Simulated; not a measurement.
**GaAs: Se on an As site**

A defect calculation: Se on an As site in GaAs, supercell of 54 sites, in the charges +1, 0.

Program: an electronic-structure code. Level of theory: DFT LDA, scalar-relativistic, plane waves, PAW. These are calculated values, not measurements.

**The experiment to reproduce.**

From a printed reference work, textbook, for a bulk crystal of GaAs at 298 K: lattice constant a 5.65325 ± 0.00002 Å.

How close the calculation comes is told below.

### 1 The starting structure

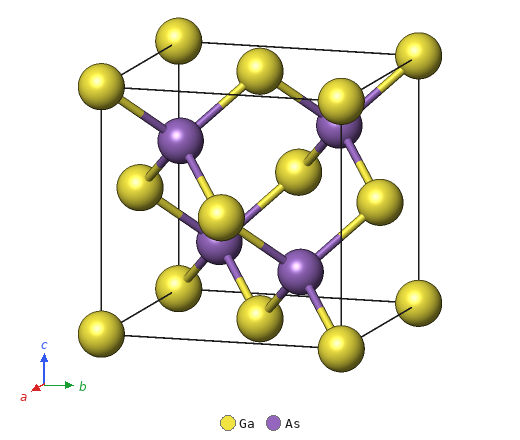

Start, viewed slightly off an axis; gallium yellow, arsenic purple. Atoms on the faces are drawn again on the opposite ones. The cell drawn here is the conventional one.

Coordinates:

```
CELL_PARAMETERS angstrom
0.00000 2.87509 2.87509
2.87509 0.00000 2.87509
2.87509 2.87509 0.00000
ATOMIC_POSITIONS crystal
Ga 0.00000 0.00000 0.00000
As 0.75000 0.75000 0.75000
```

Source of the structure: the Materials Project (structure only).

### 2 A first look at the start

Input file input.yaml:

```yaml
crystal:
  lattice:
    - [0.0, 2.87509105, 2.87509105]
    - [2.87509105, 0.0, 2.87509105]
    - [2.87509105, 2.87509105, 0.0]
  atoms:
    - { symbol: Ga, position: [0.0, 0.0, 0.0] }
    - { symbol: As, position: [0.75, 0.75, 0.75] }
basis:
  ecutwfc: 420
kpoints:
  mp_grid: { grid: [6, 6, 6] }
hamiltonian:
  xc: lda
scf:
  occupations: { method: gaussian, width: 0.1 }
output:
  forces: true
  stress: true
  eigenvalues: true
```

The run is started by

```
> dft run input.yaml --threads 8 --pin off --max-ram 20480MiB --backend cpu --events-out ev --progress --plain --runs-dir out
```

Output (excerpt; [...] marks lines left out):

```text
[...]
SCF converged after 6 iterations
Free energy (F): -8481.213051 eV
[...]
E sigma→0 (E₀):  -8481.212671 eV
Entropy (-TS):   -0.000761 eV (-0.381 meV/atom)
Fermi energy:    7.242201 eV
[...]
--- Forces (eV/Å), atoms counted from 1 ---
  atom   1  Ga    -0.00000000     0.00000000     0.00000000
  atom   2  As     0.00000000    -0.00000000    -0.00000000
[...]
--- Stress (GPa, compression-positive) ---
       -4.667359       0.000000       0.000000
       -0.000000      -4.667359       0.000000
       -0.000000       0.000000      -4.667359
  P = ⅓ Tr σ = -4.6674 GPa (-46.674 kbar)
--- Band table (eV; the first three rows and the last of 16) ---
  k-point 0: bands = ["-28.0251", "-28.0251", "-28.0251", "-28.0168", "-28.0168", "-7.6140", "-7.6140", "-7.6140", "-7.5477", "-7.5477", "-5.2243", "7.1205", "7.2090", "7.2090", "7.2090", "10.8719", "10.8719", "10.8719"]
[...]
```

Run time: 1.3 s. Hardware: 8 threads of Intel Xeon at 2.50GHz (Skylake/Cascade Lake), shared host; peak memory 0.38 GiB.

The probe gives pressure -4.7 GPa, largest force 0.00 eV/Å, gap on this mesh none (metal). The gap decides the next run's mesh: 12×12×12 points.

### 3 Full relaxation

input.yaml: that of step 2 with these lines changed.

```diff
@@ -11,3 +11,3 @@
 kpoints:
-  mp_grid: { grid: [6, 6, 6] }
+  mp_grid: { grid: [12, 12, 12] }
 hamiltonian:
@@ -20 +20,6 @@
   eigenvalues: true
+relax:
+  adjacent_minimum: "off"
+  f_tol: 0.005
+  max_steps: 80
+  cell: { stress_tol: 0.05 }
```

The run is started by

```
> dft run input.yaml --threads 8 --pin off --max-ram 20480MiB --backend cpu --events-out ev --progress --plain --runs-dir out
```

Output:

```text
Warning: RAYON_NUM_THREADS=8 ignored (pool sized by the plan → 8); use --threads N
Engine: dft, x86_64-unknown-linux-gnu
Pseudopotentials: kind: paw
Pseudopotential: Ga, paw, valence charge 13, recommended cutoff 420 eV (normal), Ga.paw
Pseudopotential: As, paw, valence charge 15, recommended cutoff 420 eV (normal), As.paw
Functional definition: SPW92
  exchange = slater_x
  correlation = pw_c
Crystal: 2 atoms, lattice volume = 47.532 Å³
Basis set: ecut = 420 eV, 941 PW (Γ)
Bands: 18, of which v1, the nominal top of the filled ones, is band 14 counted from 1 (13 counted from 0)
Symmetry: 24 space group operations
Space group: F-43m (ITA 216), of the structure as read, at distance tolerance 3.6e-5 Å
k-points: 72 of 1728 (time reversal used)
Non-local potential: Ga, projectors of the file, l = 0: 2, l = 1: 2, l = 2: 3, l = 3: 1
Non-local potential: As, projectors of the file, l = 0: 2, l = 1: 2, l = 2: 3, l = 3: 1
PAW form: soft (Blöchl's): semilocal exchange-correlation on the pseudo side does not see the compensation charge
PAW frozen core: Ga, regenerated for the run's functional, and the local potential with it (the file was generated under x = pbe(κ = 0.804, μ = 0.2195149727645171), c = pbe(β = 0.06672455060314922))
PAW frozen core: As, regenerated for the run's functional, and the local potential with it (the file was generated under x = pbe(κ = 0.804, μ = 0.2195149727645171), c = pbe(β = 0.06672455060314922))
PAW one-centre angular grid: Ga, 590 points (default); XC on 64 Gauss nodes
PAW one-centre angular grid: As, 590 points (default); XC on 64 Gauss nodes
Initial density: superposition of atomic densities (neutral atoms: chi_scale 0, normalization atom), corrected by the library's trained network
Initial wavefunctions: pseudopotential atomic-orbital guess
Functional: x = slater, c = lda
SCF iter   1: F=—  HF=-8481.243874 eV  |F-HF|=—  |Δ(HF+E_count)|=         —  Δρ=5.30e-3  dr2=9.72e-3  ethr=1.77e-3  ⟨swp⟩=5.3  Hψ=6030  notcnv=0
preconditioner: auto → none  [insulator: Δε(μ)=0.676 eV  Ē_g=15.226 eV  σ=0.100 eV  W_gap=0.77  n_scr=14 (ndim 8)  ℏωp=22.9 eV  f_vac=0.105  D(μ)=0.03/eV (n_scr^D=0)  ε∞_Penn≈3.3]
SCF iter   2: F=—  HF=-8481.240563 eV  |F-HF|=—  |Δ(HF+E_count)|=   3.31e-3  Δρ=2.58e-3  dr2=1.31e-3  ethr=3.47e-5  ⟨swp⟩=2.2  Hψ=2557  notcnv=0
SCF iter   3: F=—  HF=-8481.240445 eV  |F-HF|=—  |Δ(HF+E_count)|=   1.18e-4  Δρ=8.04e-4  dr2=2.37e-4  ethr=4.69e-6  ⟨swp⟩=2.0  Hψ=1930  notcnv=0
SCF iter   4: F=—  HF=-8481.240372 eV  |F-HF|=—  |Δ(HF+E_count)|=   7.32e-5  Δρ=2.70e-4  dr2=1.53e-5  ethr=8.46e-7  ⟨swp⟩=2.0  Hψ=1943  notcnv=0
SCF iter   5: F=—  HF=-8481.240371 eV  |F-HF|=—  |Δ(HF+E_count)|=   1.37e-6  Δρ=2.01e-5  dr2=1.04e-7  ethr=5.46e-8  ⟨swp⟩=2.0  Hψ=1798  notcnv=0
SCF iter   6: F=-8481.240371 eV  HF=-8481.240371 eV  |F-HF|=2.54e-8  |Δ(HF+E_count)|=   4.36e-9  Δρ=7.24e-6  dr2=1.32e-8  ethr=3.57e-10  ⟨swp⟩=5.0  Hψ=5827  notcnv=0
SCF 1 converged in 6 iterations: F = -8481.240371 eV  dr2 = 1.32e-8
relax step   1: F+E_penalty+E_count = -8481.24037065 eV  Δ(F+E_penalty+E_count) = +0.000e0 eV  max|allowed force component| = 9.252e-17 eV/Å  Δτ_max = 0.0000 Å  P = -4.782 GPa  Ω = 47.532 Å³  (6 SCF iters, dr2 threshold 1.00e-7 eV, accepted)
[... 13 lines left out ...]
relax step   2: F+E_penalty+E_count = -8481.29692325 eV  Δ(F+E_penalty+E_count) = -5.655e-2 eV  max|allowed force component| = 3.032e-17 eV/Å  Δτ_max = 0.0000 Å  P = -0.765 GPa  Ω = 44.449 Å³  energy of the carried Pulay correction = +5.232e-4 eV  (6 SCF iters, dr2 threshold 2.00e-7 eV, accepted)
[... 17 lines left out ...]
relax step   4: F+E_penalty+E_count = -8481.29813170 eV  Δ(F+E_penalty+E_count) = -1.650e-5 eV  max|allowed force component| = 2.902e-17 eV/Å  Δτ_max = 0.0000 Å  P = -0.003 GPa  Ω = 43.984 Å³  energy of the carried Pulay correction = +6.052e-4 eV  (3 SCF iters, dr2 threshold 4.14e-8 eV, accepted)
[... 10 lines left out ...]
relax step   5: F+E_penalty+E_count = -8481.29756328 eV  Δ(F+E_penalty+E_count) = +5.684e-4 eV  max|allowed force component| = 3.336e-17 eV/Å  Δτ_max = 0.0000 Å  P = -0.006 GPa  Ω = 43.984 Å³  stress off target by 5.66e-3 GPa  SCF on the basis re-selected at this cell (its energy is not comparable with the rows above)  (6 SCF iters)
[... 1 line left out ...]
SCF converged after 6 iterations
Free energy (F): -8481.297563 eV
Harris-Foulkes:  -8481.297563 eV  (|F-HF|=0.00e0)
Internal energy: -8481.297563 eV  (E = F + TS)
E sigma→0 (E₀):  -8481.297563 eV
Entropy (-TS):   -0.000000 eV (-0.000 meV/atom)
Fermi energy:    8.491611 eV
--- Per-component energies (eV) ---
  E_band       = -315.035910
  E_kinetic    = 220.937662
  E_local      = -3887.743076  (includes V_loc(G=0)·N_el)
  E_nonlocal   = -238.592239
  E_hartree    = 1958.217713
  E_xc         = -148.328585
  E_vxc        = -138.914597  (∫ρ·V_xc dr)
  E_paw        = -3666.630249  (= ΣΔE_a)
  E_vpaw       = -187.158934  (= ΣTr[D̂ρ^β])
  E_aug_tail   = -0.000107  (compensation charges beyond the density's cutoff)
  E_ewald      = -2722.962392
  E_core_change = 3.803710  (= ΣΔE_core)
  E_smearing   = -0.000000  (= −TS)
  E_closure    = -0.000000  (closes the sum)
  Σ components = -8481.297563   (vs F -8481.297563, Δ=0.00e0)
--- Forces (eV/Å), atoms counted from 1 ---
  atom   1  Ga    -0.00000000    -0.00000000     0.00000000
  atom   2  As     0.00000000     0.00000000    -0.00000000
  max |Σ_I F_I| component: 6.28e-17 eV/Å
--- Stress (GPa, compression-positive) ---
       -0.005658       0.000000       0.000000
        0.000000      -0.005658       0.000000
        0.000000       0.000000      -0.005658
  P = ⅓ Tr σ = -0.0057 GPa (-0.057 kbar)
--- Band table (eV; the first three rows and the last of 72) ---
  k-point 0: bands = ["-27.0886", "-27.0886", "-27.0886", "-27.0775", "-27.0775", "-6.7099", "-6.7099", "-6.7099", "-6.6250", "-6.6250", "-4.7399", "8.2379", "8.2379", "8.2379", "8.7242", "11.9334", "11.9334", "11.9334"]
  k-point 1: bands = ["-27.0886", "-27.0885", "-27.0885", "-27.0775", "-27.0775", "-6.7170", "-6.7081", "-6.7081", "-6.6252", "-6.6252", "-4.6549", "6.9846", "8.1186", "8.1186", "9.5834", "12.0872", "12.1085", "12.1085"]
  k-point 2: bands = ["-27.0885", "-27.0883", "-27.0883", "-27.0775", "-27.0775", "-6.7353", "-6.7034", "-6.7034", "-6.6253", "-6.6253", "-4.4074", "5.4494", "7.8399", "7.8399", "9.8334", "12.4977", "12.4977", "12.8979"]
  k-point 71: bands = ["-27.0883", "-27.0879", "-27.0866", "-27.0777", "-27.0768", "-6.8182", "-6.6758", "-6.6621", "-6.6368", "-6.6214", "-2.0660", "1.4370", "4.5555", "4.7462", "12.8914", "12.8993", "13.6262", "14.2068"]
--- Relaxed structure (4 steps of the walk, 4 accepted, 1 SCFs on fresh bases) ---
  F+E_penalty+E_count = -8481.29756328 eV   max|allowed force component| = 3.336e-17 eV/Å   (the final SCF, on the basis selected at the relaxed cell)
  cell:  # Å, volume = 43.9836 Å³
    - [1.1719355675659856e-33, 2.8016907855170685, 2.8016907855170685]
    - [2.8016907855170685, 8.458317574606678e-33, 2.8016907855170685]
    - [2.8016907855170685, 2.8016907855170685, 5.4520480751982814e-33]
  atoms:
    - { symbol: Ga, position: [6.642852330481878e-34, -6.419563176516101e-34, -7.31271979237921e-34] }
    - { symbol: As, position: [0.75, 0.75, 0.75] }
```

It took 12 s on 8 threads of Intel Xeon at 2.50GHz (Skylake/Cascade Lake), shared host; peak memory 0.52 GiB.

Relaxation path:

```
step  energy from step 1 (eV/cell)  largest force component (eV/Å)  pressure (GPa)  volume (Å³)
   1                        0.0000                          0.0000           -4.78        47.53
   2                       -0.0566                          0.0000           -0.77        44.45
   3                       -0.0577                          0.0000            0.13        43.91
   4                       -0.0578                          0.0000            0.00        43.98
   5                       -0.0572                          0.0000           -0.01        43.98
```

Step 1 is the start. Step 5 repeats the geometry before it on a plane-wave basis chosen anew for that cell, so its energy need not be comparable with the rows above.

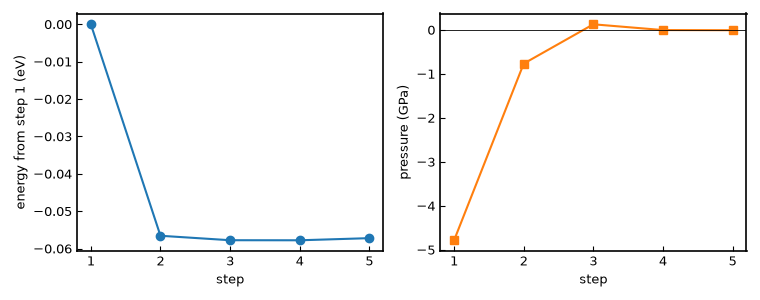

Energy and pressure along the relaxation.

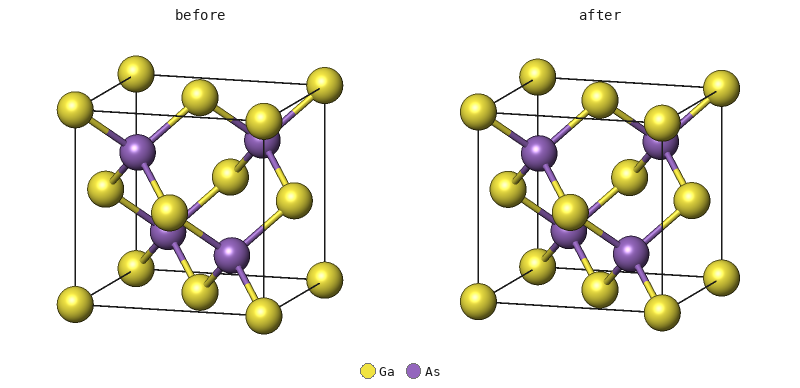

The structure before (left) and after (right) the relaxation, drawn at the same scale.

Lengths and angles in the start's conventional setting:

|  | before | after | change |
| --- | --- | --- | --- |
| a (Å) | 5.750 | 5.603 | -2.6 % |
| b (Å) | 5.750 | 5.603 | -2.6 % |
| c (Å) | 5.750 | 5.603 | -2.6 % |
| volume (Å³/atom) | 23.77 | 21.99 | -7.5 % |
| shortest distance (Å) | 2.490 | 2.426 | -2.6 % |
| space group (0.01 Å) | F-43m | F-43m | same |

The run keeps the 24 symmetry operations of the start, so it could not have lowered the symmetry.

### 4 Changed: starting moments, spin_polarized true

Input file input.yaml:

```yaml
crystal:
  lattice:
    - [0.0, 2.8016907855, 2.8016907855]
    - [2.8016907855, 0.0, 2.8016907855]
    - [2.8016907855, 2.8016907855, 0.0]
  atoms:
    - { symbol: Ga, position: [0.0, 0.0, 0.0], spin: 1.0 }
    - { symbol: As, position: [0.75, 0.75, 0.75], spin: 2.0 }
basis:
  ecutwfc: 420
kpoints:
  mp_grid: { grid: [12, 12, 12] }
hamiltonian:
  xc: lda
scf:
  occupations: { method: gaussian, width: 0.1 }
output:
  forces: true
  eigenvalues: true
  stress: true
magnetization:
  spin_polarized: true
```

The run is started by

```
> dft run input.yaml --threads 8 --pin off --max-ram 20480MiB --backend cpu --events-out ev --progress --plain --runs-dir out
```

Output (excerpt; [...] marks lines left out):

```text
Warning: RAYON_NUM_THREADS=8 ignored (pool sized by the plan → 8); use --threads N
[...]
Pseudopotentials: kind: paw
Pseudopotential: Ga, paw, valence charge 13, recommended cutoff 420 eV (normal), Ga.paw
Pseudopotential: As, paw, valence charge 15, recommended cutoff 420 eV (normal), As.paw
Functional definition: SPW92
[...]
Crystal: 2 atoms, lattice volume = 43.984 Å³
Basis set: ecut = 420 eV, 869 PW (Γ)
Bands: 20, of which v1, the nominal top of the filled ones, is band 14 counted from 1 (13 counted from 0)
Symmetry: 24 space group operations
[...]
WARN: the starting moments were not kept: the SCF closed with an absolute magnetisation of 3.1e-6 μB, where they sum to 3 μB in size (2 sites). That is at most 0.1 of that sum. Measured as dr2_m measures the in/out step, that magnetisation stands 1.3e-12 eV from none, at or under the [...]
Fermi energy:    8.491613 eV
[...]
--- Forces (eV/Å), atoms counted from 1 ---
  atom   1  Ga    -0.00000000     0.00000000    -0.00000000
  atom   2  As     0.00000000     0.00000000    -0.00000000
[...]
--- Stress (GPa, compression-positive) ---
       -0.005665      -0.000000      -0.000000
       -0.000000      -0.005665       0.000000
        0.000000       0.000000      -0.005665
  P = ⅓ Tr σ = -0.0057 GPa (-0.057 kbar)
--- Band table (eV; the first three rows and the last of 144) ---
  k-point 0 ↑: bands = ["-27.0886", "-27.0886", "-27.0886", "-27.0775", "-27.0775", "-6.7099", "-6.7099", "-6.7099", "-6.6250", "-6.6250", "-4.7399", "8.2379", "8.2379", "8.2379", "8.7242", "11.9334", "11.9334", "11.9334", "15.6725", "18.5249"]
[...]
```

It took 5.7 s on 8 threads of Intel Xeon at 2.50GHz (Skylake/Cascade Lake), shared host; peak memory 0.5 GiB.

| run | ending | energy change | pressure (GPa) | gap (eV) | force (eV/Å) | cycles | time |
| --- | --- | --- | --- | --- | --- | --- | --- |
| step 3 | converged | 0 | 0.0 | 0.49 | 0.00 | - | 12 s |
| variant | converged | 0.0 meV/atom | 0.0 | 0.49 | 0.00 | 14 | 5.7 s |

With the changed spin polarisation the energy stays within 0.5 meV/atom: no moment survives, so both runs end on the same non-magnetic state.

### 5 Second relaxation

Input file input.yaml:

```yaml
crystal:
  lattice:
    - [0.0, 2.8016907855, 2.8016907855]
    - [2.8016907855, 0.0, 2.8016907855]
    - [2.8016907855, 2.8016907855, 0.0]
  atoms:
    - { symbol: Ga, position: [0.0, 0.0, 0.0] }
    - { symbol: As, position: [0.75, 0.75, 0.75] }
basis:
  ecutwfc: 420
kpoints:
  mp_grid: { grid: [12, 12, 12] }
hamiltonian:
  xc: lda
scf:
  occupations: { method: gaussian, width: 0.02 }
output:
  forces: true
  stress: true
  eigenvalues: true
  write_density: true
  write_potential: true
  elf: true
  volumetric_format: npy
relax:
  adjacent_minimum: "off"
  f_tol: 0.005
  max_steps: 80
  cell: { stress_tol: 0.05 }
```

The run is started by

```
> dft run input.yaml --threads 8 --pin off --max-ram 20480MiB --backend cpu --events-out ev --progress --plain --runs-dir out
```

Output (excerpt; [...] marks lines left out):

```text
Warning: RAYON_NUM_THREADS=8 ignored (pool sized by the plan → 8); use --threads N
[...]
Pseudopotentials: kind: paw
Pseudopotential: Ga, paw, valence charge 13, recommended cutoff 420 eV (normal), Ga.paw
Pseudopotential: As, paw, valence charge 15, recommended cutoff 420 eV (normal), As.paw
Functional definition: SPW92
[...]
Crystal: 2 atoms, lattice volume = 43.984 Å³
Basis set: ecut = 420 eV, 869 PW (Γ)
[...]
--- Relaxed structure (1 steps of the walk, 1 accepted, 1 SCFs on fresh bases) ---
  F+E_penalty+E_count = -8481.29756326 eV   max|allowed force component| = 1.226e-16 eV/Å   (the final SCF, on the basis selected at the relaxed cell)
  cell:  # Å, volume = 43.9836 Å³
    - [0.0, 2.8016907855, 2.8016907855]
    - [2.8016907855, 0.0, 2.8016907855]
    - [2.8016907855, 2.8016907855, 0.0]
  atoms:
    - { symbol: Ga, position: [0.0, 0.0, 0.0] }
    - { symbol: As, position: [0.75, 0.75, 0.75] }
```

It took 3.9 s on 8 threads of Intel Xeon at 2.50GHz (Skylake/Cascade Lake), shared host; peak memory 0.49 GiB.

Relaxation path:

| step | energy from step 1 (eV/cell) | largest force component (eV/Å) | pressure (GPa) | volume (Å³) |
| --- | --- | --- | --- | --- |
| 1 | 0.0000 | 0.0000 | -0.01 | 43.98 |
| 2 | 0.0000 | 0.0000 | -0.01 | 43.98 |

Step 1 is the start. Step 2 repeats the geometry before it on a plane-wave basis chosen anew for that cell, so its energy need not be comparable with the rows above.

Lengths and angles in the start's conventional setting:

|  | before | after | change |
| --- | --- | --- | --- |
| a (Å) | 5.603 | 5.603 | 0.0 % |
| b (Å) | 5.603 | 5.603 | 0.0 % |
| c (Å) | 5.603 | 5.603 | 0.0 % |
| volume (Å³/atom) | 21.99 | 21.99 | 0.0 % |
| shortest distance (Å) | 2.426 | 2.426 | 0.0 % |
| space group (0.01 Å) | F-43m | F-43m | same |

The run keeps the 24 symmetry operations of the start, so it could not have lowered the symmetry.

Axes a, b and c in the maps are those of this run's conventional cell (a, b, c = 5.603, 5.603, 5.603 Å).

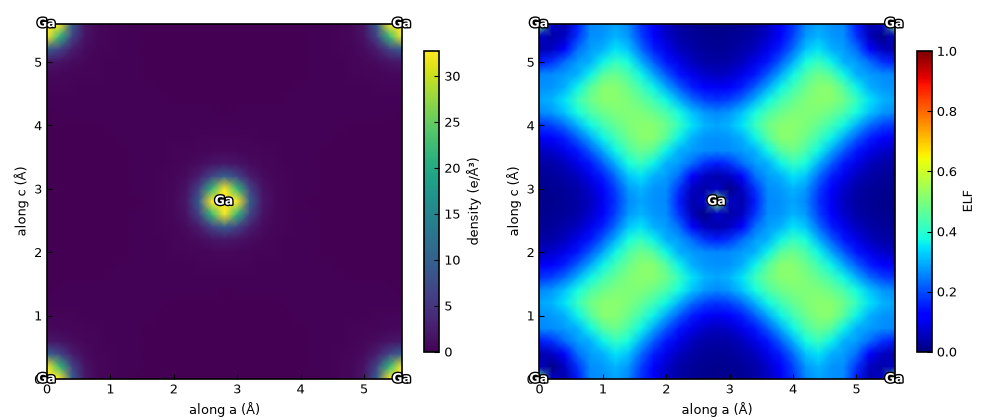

Density (left) and ELF (right) in a lattice plane of the grid's cell (edges 5.60 and 5.60 Å, at 0.000 of the third edge), which holds Ga. Only atoms in the plane are labelled; the density scale stops at 32.71 e/Å³. Both are smooth fields of the valence electrons: close to the nuclei they are not physical.

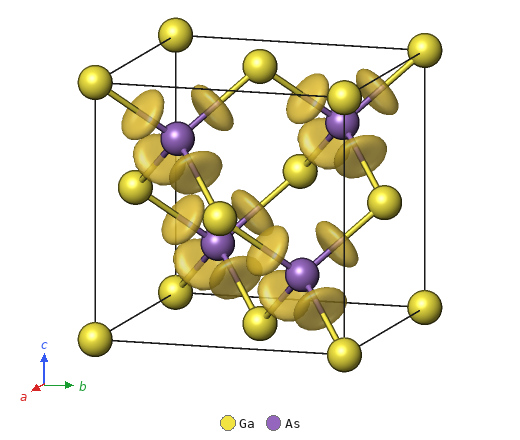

Surface of ELF = 0.70, drawn in one cell.

The highest ELF values outside the cores: 0.76 on the As–Ga line, 1.0 Å from As.

### 6 A run with other settings

input.yaml: that of step 5 with these lines changed.

```diff
@@ -16,14 +16,9 @@
   occupations: { method: gaussian, width: 0.02 }
+  max_iter: 80
 output:
   forces: true
+  eigenvalues: true
   stress: true
-  eigenvalues: true
-  write_density: true
-  write_potential: true
-  elf: true
-  volumetric_format: npy
-relax:
-  adjacent_minimum: "off"
-  f_tol: 0.005
-  max_steps: 80
-  cell: { stress_tol: 0.05 }
+magnetization:
+  spin_polarized: true
+  initial_magnetization: 40
```

The run is started by

```
> dft run input.yaml --threads 8 --pin off --max-ram 20480MiB --backend cpu --events-out ev --progress --plain --runs-dir out
```

Output (excerpt; [...] marks lines left out):

```text
Warning: RAYON_NUM_THREADS=8 ignored (pool sized by the plan → 8); use --threads N
[...]
Pseudopotentials: kind: paw
Pseudopotential: Ga, paw, valence charge 13, recommended cutoff 420 eV (normal), Ga.paw
Pseudopotential: As, paw, valence charge 15, recommended cutoff 420 eV (normal), As.paw
Functional definition: SPW92
[...]
Crystal: 2 atoms, lattice volume = 43.984 Å³
Basis set: ecut = 420 eV, 869 PW (Γ)
Bands: 41, of which v1, the nominal top of the filled ones, is band 14 counted from 1 (13 counted from 0)
Symmetry: 24 space group operations
[...]
WARN: the starting moments were not kept: the SCF closed with an absolute magnetisation of 2.7e-6 μB, where they sum to 40 μB in size (2 sites). That is at most 0.1 of that sum. Measured as dr2_m measures the in/out step, that magnetisation stands 8.9e-13 eV from none, at or under the [...]
Per-site moments (μB) at R_I (Å): [(-5.20135864788702e-7, 1.0008633499391086), (7.892800601057943e-7, 1.0008633499391086)]
Free energy (F): -8481.297563 eV
[...]
E sigma→0 (E₀):  -8481.297563 eV
Fermi energy:    8.481510 eV
[...]
--- Forces (eV/Å), atoms counted from 1 ---
  atom   1  Ga    -0.00000000     0.00000000     0.00000000
  atom   2  As     0.00000000     0.00000000    -0.00000000
[...]
--- Stress (GPa, compression-positive) ---
       -0.005676       0.000000      -0.000000
       -0.000000      -0.005676       0.000000
        0.000000       0.000000      -0.005676
  P = ⅓ Tr σ = -0.0057 GPa (-0.057 kbar)
--- Band table (eV; the first three rows and the last of 144) ---
[...]
```

It took 11 s on 8 threads of Intel Xeon at 2.50GHz (Skylake/Cascade Lake), shared host; peak memory 0.57 GiB.

(Part 1 of 4 ends here.)
